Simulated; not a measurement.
**One shape, several levels: CH2F2 (difluoromethane)**

We compute a comparison of 6 runs (UPBE/STO-3G, MP2/STO-3G, BCCD(T)/STO-3G, CCSDT(Q)/STO-3G, CCSDT/STO-3G, UCCSD(T)/STO-3G) of CH2F2 (difluoromethane). 

Program for the calculation: unnamed code.

44 further runs of the same task are left out: 1 that didn't finish, 43 set aside as unsound or not needed.

**Experimental background.**

Difluoromethane is a near-prolate asymmetric top, and its rotational constants are A = 1.639, B = 0.354 and C = 0.309 cm⁻¹ [4]. Compiled values of the gas-phase electric dipole moment are 1.97 D [8], 1.978 D [9] and 6.54 × 10⁻³⁰ C m [7]; the last is an older value and, once converted, slightly below the other two.

Three ground-state vibrational wavenumbers come from an older compilation: 1508 cm⁻¹ for the CH₂ deformation ν₂, 1079 cm⁻¹ for the C–F stretch ν₃ and 532 cm⁻¹ for the CF₂ deformation ν₄ [12]. The ν₃ value is unusual, since this fundamental is normally placed near 1110 cm⁻¹.

The standard enthalpy of formation of the gas is given as −452.2 kJ/mol [5] and −452.3 kJ/mol [6]. An older compiled value, −106.3 kcal/mol [2], is less negative by about 7 kJ/mol. The atomization enthalpy of 420.1 kcal/mol [2] probably rests on that older value and would then be slightly too low. A static calculation leaves out the zero-point energy, roughly 20 kcal/mol, and so gives a larger atomization energy than the measured enthalpy.

The first ionisation energy is 12.71 eV [10]. Dissociative photoionization to CHF₂⁺ and a hydrogen atom has a 0 K onset of 13.060 ± 0.015 eV [1]. The C 1s binding energy, from X-ray photoelectron spectroscopy of the gas, is 296.4 ± 0.2 eV [3].

In the vacuum-ultraviolet absorption spectrum, the first band is centred on 9.28 eV, a value quoted from earlier work that compared absorption with fluorescence [11]. The second band, recorded with synchrotron radiation on commercial gas at room temperature, is most intense at 10.285 eV, above its apparent onset; it is assigned to a Rydberg state with n = 3, whereas the first band is described as largely valence in character [11]. In a reanalysed earlier spectrum, a peak at 11.732 eV is assigned, with the help of a calculation, to the 3¹B₁ valence state, which accounts for some of the peaks in the third band but not for its whole range [11]. The most intense band of the spectrum, also from earlier data, is about 2 eV wide with a broad maximum near 15.7 eV; it overlaps the band before it and is held to contain both valence and Rydberg states, so the maximum is not the energy of a single transition [11].

Sources

[1] a printed reference work, on dissociative photoionization thermochemistry of fluorinated ethenes
[2] a printed reference work, on atomization energies and formation heats of organic molecules
[3] a printed reference work, on core-level binding energies of small gas molecules
[4] a printed reference work, on rotational constants, vibrational frequencies and rotation barriers of molecules
[5] a printed reference work, on standard thermodynamic properties of carbon compounds
[6] a printed reference work, on standard thermodynamic properties of chemical substances
[7] a printed reference work, on molecular polarisabilities and hyperpolarisabilities of small molecules
[8] a printed reference work, on gas-phase electric dipole moments of small molecules
[9] a printed reference work, on electric dipole moments of small molecules
[10] a printed reference work, on gas-phase proton affinities and ionisation energies
[11] "The valence and Rydberg states of difluoromethane: A combined experimental vacuum ultraviolet spectrum absorption and theoretical study by ab initio configuration interaction and density functional computations" (2023, arXiv:2307.13354)
[12] a printed reference work, on photoelectron spectra of fluoromethanes and halogenated ethane

The runs below aren't set against these values.

### 1 The system as given

The species is CH2F2 (5 atoms), meant as a singlet with charge 0. As SMILES, `FCF`. The H5–C2 distance was set to 2.734 Å, away from the relaxed value. At this shape a bond of the SMILES string is far longer than usual.

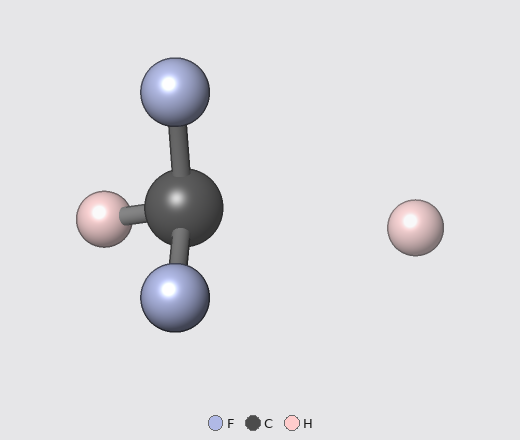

Viewed from a chosen angle; fluorine light blue, carbon dark grey, hydrogen pink.

### 2 The energy at UPBE/STO-3G (run 1)

The input, molecule.yaml:

```yaml
basis:
  gaussian:
    orbitals: STO-3G
crystal:
  periodic: [false, false, false]
  atoms:
    - symbol: F
      position_ang: [-1.306096, -1.130424, 1.641482]
    - symbol: C
      position_ang: [-0.222696, -1.338524, 0.860882]
    - symbol: F
      position_ang: [0.857704, -1.500824, 1.656382]
    - symbol: H
      position_ang: [-0.375496, -2.254524, 0.283682]
    - symbol: H
      position_ang: [0.165300, 0.864200, -0.711100]
magnetization:
  spin_polarized: true
  initial_magnetization: 0
hamiltonian:
  xc: {name: PBE}
accuracy: high
```

Launch:

```sh
dft run molecule.yaml --threads 1 --pin off --max-ram 2610MiB --events-out events.jsonl --progress --plain --runs-dir runs
```

The log of the run:

```text
Warning: RAYON_NUM_THREADS=1 ignored (pool sized by the plan → 1); use --threads N
Functional definition: PBE
  name "PBE"
  parameter kappa = 0.804
  parameter beta = 0.06672455060314922
  exchange = pbe_x(kappa = kappa, mu = beta*pi^2/3)
  correlation = pbe_c(beta = beta)
295 factors; integrals over basis functions are off by at most 3.5e-8 eV
mean field evaluation 1: about -6390.3159 eV, gradient 1.4e1 eV
mean field evaluation 2: about -6383.7646 eV, gradient 1.8e1 eV
mean field evaluation 4: about -6397.5770 eV, gradient 9.7e0 eV
mean field evaluation 8: about -6397.5079 eV, gradient 9.7e0 eV
mean field evaluation 16: about -6398.5703 eV, gradient 9.8e-9 eV
mean field evaluation 32: about -6398.9589 eV, gradient 8.2e0 eV
mean field -6399.30511846 eV, -235.1701254987 hartree, gradient 1.4e-8 eV, S^2 0.916617; 3 other end points of the search recorded, 0 dependent functions left out
reference -6399.30512009 eV, -235.1701255584 hartree; 13, 13 occupied and 4, 4 virtual orbitals, 295 factors
Total energy: -6399.30512009 eV, -235.1701255584 hartree
```

Run time: 3.3 s. Hardware: 1 thread of Arm Neoverse V2, shared host; peak memory 0.12 GiB.

### 3 A single-point energy at MP2/STO-3G (run 2)

molecule.yaml, as its differences from that of step 2:

```diff
@@ -1,4 +1 @@
-basis:
-  gaussian:
-    orbitals: STO-3G
 crystal:
@@ -16,7 +13,8 @@
       position_ang: [0.165300, 0.864200, -0.711100]
-magnetization:
-  spin_polarized: true
-  initial_magnetization: 0
-hamiltonian:
-  xc: {name: PBE}
+basis:
+  gaussian:
+    orbitals: STO-3G
+correlation:
+  method: mp2
+  frozen_orbitals: {C: 1, F: 1, H: 0}
 accuracy: high
```

Launch:

```sh
dft run molecule.yaml --threads 1 --pin off --max-ram 2610MiB --events-out events.jsonl --progress --plain --runs-dir runs
```

The log of the run:

```text
Warning: RAYON_NUM_THREADS=1 ignored (pool sized by the plan → 1); use --threads N
Functional definition: HF
  name "HF"
  exchange = exact_x
  correlation = 0
295 factors; integrals over basis functions are off by at most 3.5e-8 eV
mean field evaluation 1: about -6365.9582 eV, gradient 3.8e1 eV
mean field evaluation 2: about -6366.0503 eV, gradient 3.8e1 eV
mean field evaluation 4: about -6374.7296 eV, gradient 7.1e0 eV
mean field evaluation 8: about -6375.1105 eV, gradient 1.1e-1 eV
mean field evaluation 16: about -6371.9298 eV, gradient 4.9e-1 eV
mean field -6375.11064983 eV, -234.2809951762 hartree, gradient 1.3e-8 eV, S^2 0.000000; 1 other end points of the search recorded, 0 dependent functions left out; unrestricted orbitals would lower it
unrestricted determinant -6380.13862729 eV, -234.4657699396 hartree, S^2 0.9894
3 core orbitals not correlated: weight in the atoms' cores, before any rotation towards them, 1.000 or more for the frozen orbitals, at most 0.000 for the correlated occupied ones
reference -6375.11064983 eV, -234.2809951762 hartree; 10, 10 occupied and 4, 4 virtual orbitals, 295 factors
second order -5.45944693 eV of doubles, -0.00000000 eV of singles
Total energy: -6380.57009677 eV, -234.4816261505 hartree
```

Run time: 0.1 s. Hardware: 1 thread of Arm Neoverse V2, shared host.

Runs 3 to 5 aren't shown in full; the table further down has their settings and results.

### 4 A single-point energy at UCCSD(T)/STO-3G (run 6)

The input, input.yaml:

```yaml
crystal:
  periodic: [false, false, false]
  atoms:
    - {symbol: F, position_ang: [-1.306096, -1.130424, 1.641482]}
    - {symbol: C, position_ang: [-0.222696, -1.338524, 0.860882]}
    - {symbol: F, position_ang: [0.857704, -1.500824, 1.656382]}
    - {symbol: H, position_ang: [-0.375496, -2.254524, 0.283682]}
    - {symbol: H, position_ang: [0.165300, 0.864200, -0.711100]}
basis:
  gaussian:
    orbitals: STO-3G
correlation:
  method: ccsd_t
  frozen_orbitals: {C: 1, F: 1, H: 0}
scf:
  omitted_lower_state_checks: [cluster_reference, increment]
magnetization:
  spin_polarized: true
  initial_magnetization: 0
accuracy: high
```

Launch:

```sh
dft run input.yaml --threads 1 --pin off --max-ram 2610MiB --events-out events.jsonl --progress --plain --runs-dir runs
```

The log of the run:

```text
Warning: RAYON_NUM_THREADS=1 ignored (pool sized by the plan → 1); use --threads N
[... 14 lines left out ...]
3 core orbitals not correlated: weight in the atoms' cores, before any rotation towards them, 1.000 or more for the frozen orbitals, at most 0.000 for the correlated occupied ones
[... 35 lines left out ...]
Total energy: -6382.92272823 eV, -234.5680837621 hartree
Checks for a lower state left out: cluster_reference, increment
```

Run time: 0.28 s. Hardware: 1 thread of Arm Neoverse V2, shared host.

### 5 The series

```csv
run,level,frozen core orbitals,energy (Eh),wall time
1,UPBE/STO-3G,–,-235.170126,3.3 s
2,MP2/STO-3G,3,-234.481626,0.1 s
3,BCCD(T)/STO-3G,3,-234.573311,0.16 s
4,CCSDT(Q)/STO-3G,3,-234.572245,0.32 s
5,CCSDT/STO-3G,3,-234.570725,0.28 s
6,UCCSD(T)/STO-3G,3,-234.568084,0.28 s
```

### 6 What came out

| quantity | value |
| --- | --- |
| run 6: total energy | -234.56808 Eh |
| run 6: correlation energy (3 core orbitals frozen) | -102.3 mEh |
| run 6: (T) correction | -3.68 mEh |
| run 6: ⟨S²⟩ of the reference determinant | 0.989 |
| run 6: T1 diagnostic | 0.016 |

What this shows: In runs 2, 3, 4, 5 the log says that unrestricted orbitals would lower the reference, so the values rest on an unstable closed-shell determinant (other closed-shell runs at this shape may share the fault). In runs 1, 2, 3, 4, 5, 6 the basis is minimal, so the values are rough. In run 2 a closed-shell determinant meets a far-stretched bond, which it describes badly. Spin contamination of the reference: run 6 ⟨S²⟩ = 0.99, run 1 ⟨S²⟩ = 0.92. Where it is this large, the reference is a mixture of spin states, and values that rest on it are in doubt. All runs together took 4.5 s, the longest 3.3 s.
